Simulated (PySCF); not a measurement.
# triplet LiH: levels of theory compared

Aim: a comparison of 6 runs (UPBE/ccECP-cc-pVTZ, USVWN5/ccECP-cc-pVTZ, NEVPT2(2,4)/ccECP-cc-pVTZ, NEVPT2(2,5)/ccECP-cc-pVTZ, UCCSD(T)/ccECP-cc-pVTZ, FCI/ccECP-cc-pVTZ) of triplet LiH. The job is set up through a Python script.

The calculation is run with PySCF 2.14.0.

9 further runs of the same task are left out: 9 set aside as unsound or not needed.

**Experimental background.**

Lithium hydride, LiH, free molecule: measured properties

For the X ¹Σ⁺ ground state, reference works give an equilibrium bond length of 1.596 Å [7], with 1.59535 Å [9] and 1.60 Å [10] as further compiled values. The harmonic wavenumber ω_e is 1405.6 cm⁻¹ [7] or 1405.7 cm⁻¹ [6], and the rotational constant B_e is 7.514 cm⁻¹ [7]. Taken with the bond length, this B_e fits ⁷LiH. A rotational constant given simply as B, 7.51 cm⁻¹ [8], matches B_e and not the slightly smaller constant of the vibrational ground level.

The compiled dipole moments are 5.884 D [11], 5.88 D [10] and −5.882 D [12]. The last follows a convention in which a positive sign would put the negative charge on lithium [12], so its minus sign means Li⁺H⁻.

Three lines of the A ¹Σ⁺ – X ¹Σ⁺ system of ⁷LiH were measured by laser-induced fluorescence in a cold supersonic beam, with lithium supplied by laser ablation [5]. From v″ = 0 to v′ = 3, R(0) lies at 805798.1 GHz and R(1) at 805702.4 GHz; from v″ = 1 to v′ = 6, R(0) lies at 797837.6 GHz [5]. The wavemeter's absolute accuracy was ±0.6 GHz, and the frequencies agree with earlier tabulated ones or, for untabulated lines, with values from Dunham coefficients [5]. Each is a transition between single rovibrational levels, to be compared with a calculated level difference and not with a vertical excitation energy.

The compiled energy for dissociation into gaseous atoms is 56 kcal/mol at 0 K [3], and the bond enthalpy at 298 K is 56.91 ± 0.01 kcal/mol [1]. The zero-point energy, about 2 kcal/mol, has to be added to the 0 K value before it is compared with a calculated well depth. The standard enthalpy of formation of the gas is 139.2 kJ/mol [15], which is consistent with the 298 K bond enthalpy.

The compiled electron affinity is 0.342 ± 0.012 eV [4]. Two further compiled values belong to the deuterated molecule, LiD: a first ionization energy of 7.7 ± 0.1 eV [13], and a quadrupole coupling eqQ at the deuteron of 0.033 ± 0.001 MHz, from molecular beam resonance [14]. The isotope shift of the ionization energy is well below the quoted uncertainty.

One compiled dissociation energy, 2.43 eV, is labelled as a room-temperature value [2]. The label is doubtful, since the figure matches the 0 K energy and falls below the 298 K enthalpy.

Sources

[1] a printed reference work, on ionic radii and diatomic bond strengths tables
[2] a printed reference work, on covalent bonding in s-state diatomic molecules
[3] a printed reference work, on heats of formation and dissociation energies
[4] a printed reference work, on electron affinities of molecules and radicals
[5] "A supersonic beam of cold lithium hydride molecules" (2006, arXiv:physics/0612163)
[6] a printed reference work, on ab initio calculations of small molecule properties
[7] a printed reference work, on spectroscopic constants of diatomic molecules
[8] a printed reference work, on rotational energy levels and spectroscopy of linear molecules
[9] a printed reference work, on spectroscopic constants of diatomic molecules
[10] a printed reference work, on bond lengths and dipole moments of small molecules
[11] a printed reference work, on electric dipole moments of small molecules
[12] a printed reference work, on semiempirical orbital calculations compared with observed diatomic molecules
[13] a printed reference work, on gas-phase ionization energies and ion formation enthalpies
[14] a printed reference work, on hyperfine interactions from molecular beam resonance spectroscopy
[15] a printed reference work, on thermodynamic formation data for lead, lithium, magnesium compounds

This is context; the session makes no direct comparison.

## Step 1: The structure to begin with

LiH: 2 atoms, total charge 0, spin state triplet. SMILES of the parent species: `[LiH]`. The bond length is the one measured for the parent species. That shape belongs to the parent species and isn't relaxed for this state.

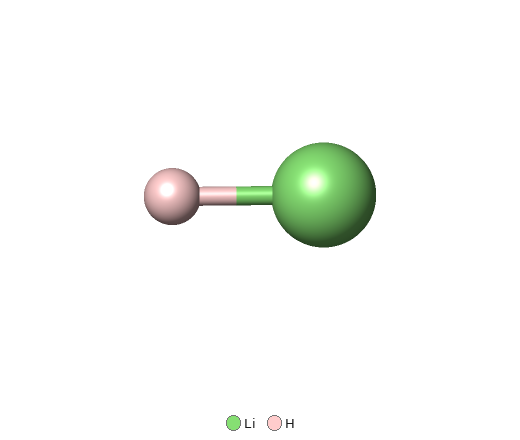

Viewed from a chosen angle; lithium green, hydrogen pink.

## Step 2: The energy at UPBE/ccECP-cc-pVTZ (core potential) (run 1)

Input file input.xyz:

```xyz
2
HLi
Li     0.000000     0.000000     0.000000
H      0.000000     0.000000     1.595700
```

Input file run.py:

```python
from pyscf import gto, dft

molecule = gto.Mole()
molecule.atom = 'input.xyz'
molecule.basis = 'ccecp-cc-pvtz'
molecule.verbose = 3
molecule.ecp = 'ccecp'
molecule.spin = 2
molecule.max_memory = 1860
molecule.charge = 0
molecule.build()

ks = dft.UKS(molecule)
ks.xc = 'pbe'
ks.grids.level = 5
ks.conv_tol = 1e-10
ks.kernel()
if not ks.converged:
    ks = ks.newton().run(ks.mo_coeff, ks.mo_occ)

e_tot = ks.e_tot
print('E(%s) = %.9f' % ('PBE', e_tot))
```

Run with:

```sh
$ OMP_NUM_THREADS=1 python run.py
```

The log of the run:

```text
WARN: HOMO -0.0808482398290569 >= LUMO -0.279772967329943

converged SCF energy = -0.670509381718819  <S^2> = 2  2S+1 = 3
E(PBE) = -0.670509382
```

Run time: 1.8 s. Hardware: 1 thread of Arm Neoverse V2, shared host; peak memory 0.23 GiB.

## Step 3: The energy at USVWN5/ccECP-cc-pVTZ (core potential) (run 2)

Input file input.py:

```python
from pyscf import gto, dft

mol = gto.M(
    atom='''
Li       0.000000       0.000000       0.000000
H        0.000000       0.000000       1.595700
''',
    spin=2,
    ecp='ccecp',
    max_memory=1860,
    basis='ccecp-cc-pvtz',
    verbose=3,
)

mf = dft.UKS(mol, xc='svwn')
mf.grids.level = 5
mf.conv_tol = 1e-10
mf.kernel()
if not mf.converged:
    mf = mf.newton().run(mf.mo_coeff, mf.mo_occ)

energy = mf.e_tot
print(f'total energy: {energy:.8f} hartree')
```

Run with:

```sh
$ OMP_NUM_THREADS=1 python input.py
```

The log of the run:

```text
WARN: HOMO -0.0789322101386089 >= LUMO -0.271977327212275

WARN: HOMO -0.0938628021531928 >= LUMO -0.233235727993321

WARN: HOMO -0.0924116286841346 >= LUMO -0.197845796818997

WARN: HOMO -0.0919771057728516 >= LUMO -0.197915405256874

WARN: HOMO -0.0920362235299477 >= LUMO -0.197950825395879

WARN: HOMO -0.0920304572283092 >= LUMO -0.197945745457838

WARN: HOMO -0.092030510300713 >= LUMO -0.19794559918865

converged SCF energy = -0.643539465987508  <S^2> = 2  2S+1 = 3
total energy: -0.64353947 hartree
```

It took 1.5 s on 1 thread of Arm Neoverse V2, shared host; peak memory 0.16 GiB.

Runs 3 to 5 aren't shown in full; the table further down has their settings and results.

## Step 4: A single-point energy at FCI/ccECP-cc-pVTZ (core potential) (run 6)

Input file input.py:

```python
from pyscf import gto, scf, mcscf

system = gto.M(
    atom='Li 0.000000 0.000000 0.000000; H 0.000000 0.000000 1.595700',
    verbose=3,
    max_memory=1860,
    ecp={'Li': 'ccecp', 'H': 'ccecp'},
    spin=2,
    basis='ccecp-cc-pvtz',
)

calc0 = scf.ROHF(system)
calc0.conv_tol = 1e-10
calc0.kernel()
if not calc0.converged:
    calc0 = calc0.newton().run(calc0.mo_coeff, calc0.mo_occ)

cas = mcscf.CASCI(calc0, calc0.mo_coeff.shape[-1] - 0, (system.nelec[0] - 0, system.nelec[1] - 0))  # full CI above the frozen core
cas.fix_spin_(ss=2.0)
cas.kernel()
energy = cas.e_tot
print(f'total energy: {energy:.8f} hartree')
```

Run with:

```sh
$ OMP_NUM_THREADS=1 python input.py
```

The log of the run:

```text
converged SCF energy = -0.665666195979263
CASCI E = -0.666732736532212  E(CI) = -0.998359740931535  S^2 = 2.0000000
total energy: -0.66673274 hartree
```

Run time: 4.5 s. Hardware: 1 thread of Arm Neoverse V2, shared host; peak memory 0.18 GiB.

## Step 5: All runs side by side

| run | level | integration grid | active selection | energy (Eh) | dipole moment (D) of the reference | wall time |
| --- | --- | --- | --- | --- | --- | --- |
| 1 | UPBE/ccECP-cc-pVTZ (core potential) | 5 | – | -0.670509 | 4.13 | 1.8 s |
| 2 | USVWN5/ccECP-cc-pVTZ (core potential) | 5 | – | -0.643539 | 4.16 | 1.5 s |
| 3 | NEVPT2(2,4)/ccECP-cc-pVTZ (core potential) | – | mp2 natural orbitals | -0.666404 | 4.63 | 1.4 s |
| 4 | NEVPT2(2,5)/ccECP-cc-pVTZ (core potential) | – | mp2 natural orbitals | -0.666428 | 4.63 | 1.1 s |
| 5 | UCCSD(T)/ccECP-cc-pVTZ (core potential) | – | – | -0.666733 | 4.63 | 1.4 s |
| 6 | FCI/ccECP-cc-pVTZ (core potential) | – | – | -0.666733 | 4.63 | 4.5 s |

## Step 6: What came out

| quantity | value |
| --- | --- |
| run 6: total energy | -0.66673 Eh |
| run 6: dipole moment (Hartree–Fock density) | 4.63 D |
| run 6: correlation energy | -1.1 mEh |

**Reading.** Against full CI in this basis: NEVPT2(2,4) +0.3 mEh; NEVPT2(2,5) +0.3 mEh; UCCSD(T) -0.0 mEh. Totals of different functionals can't be ranked against each other. All runs together took 12 s, the longest 4.5 s.
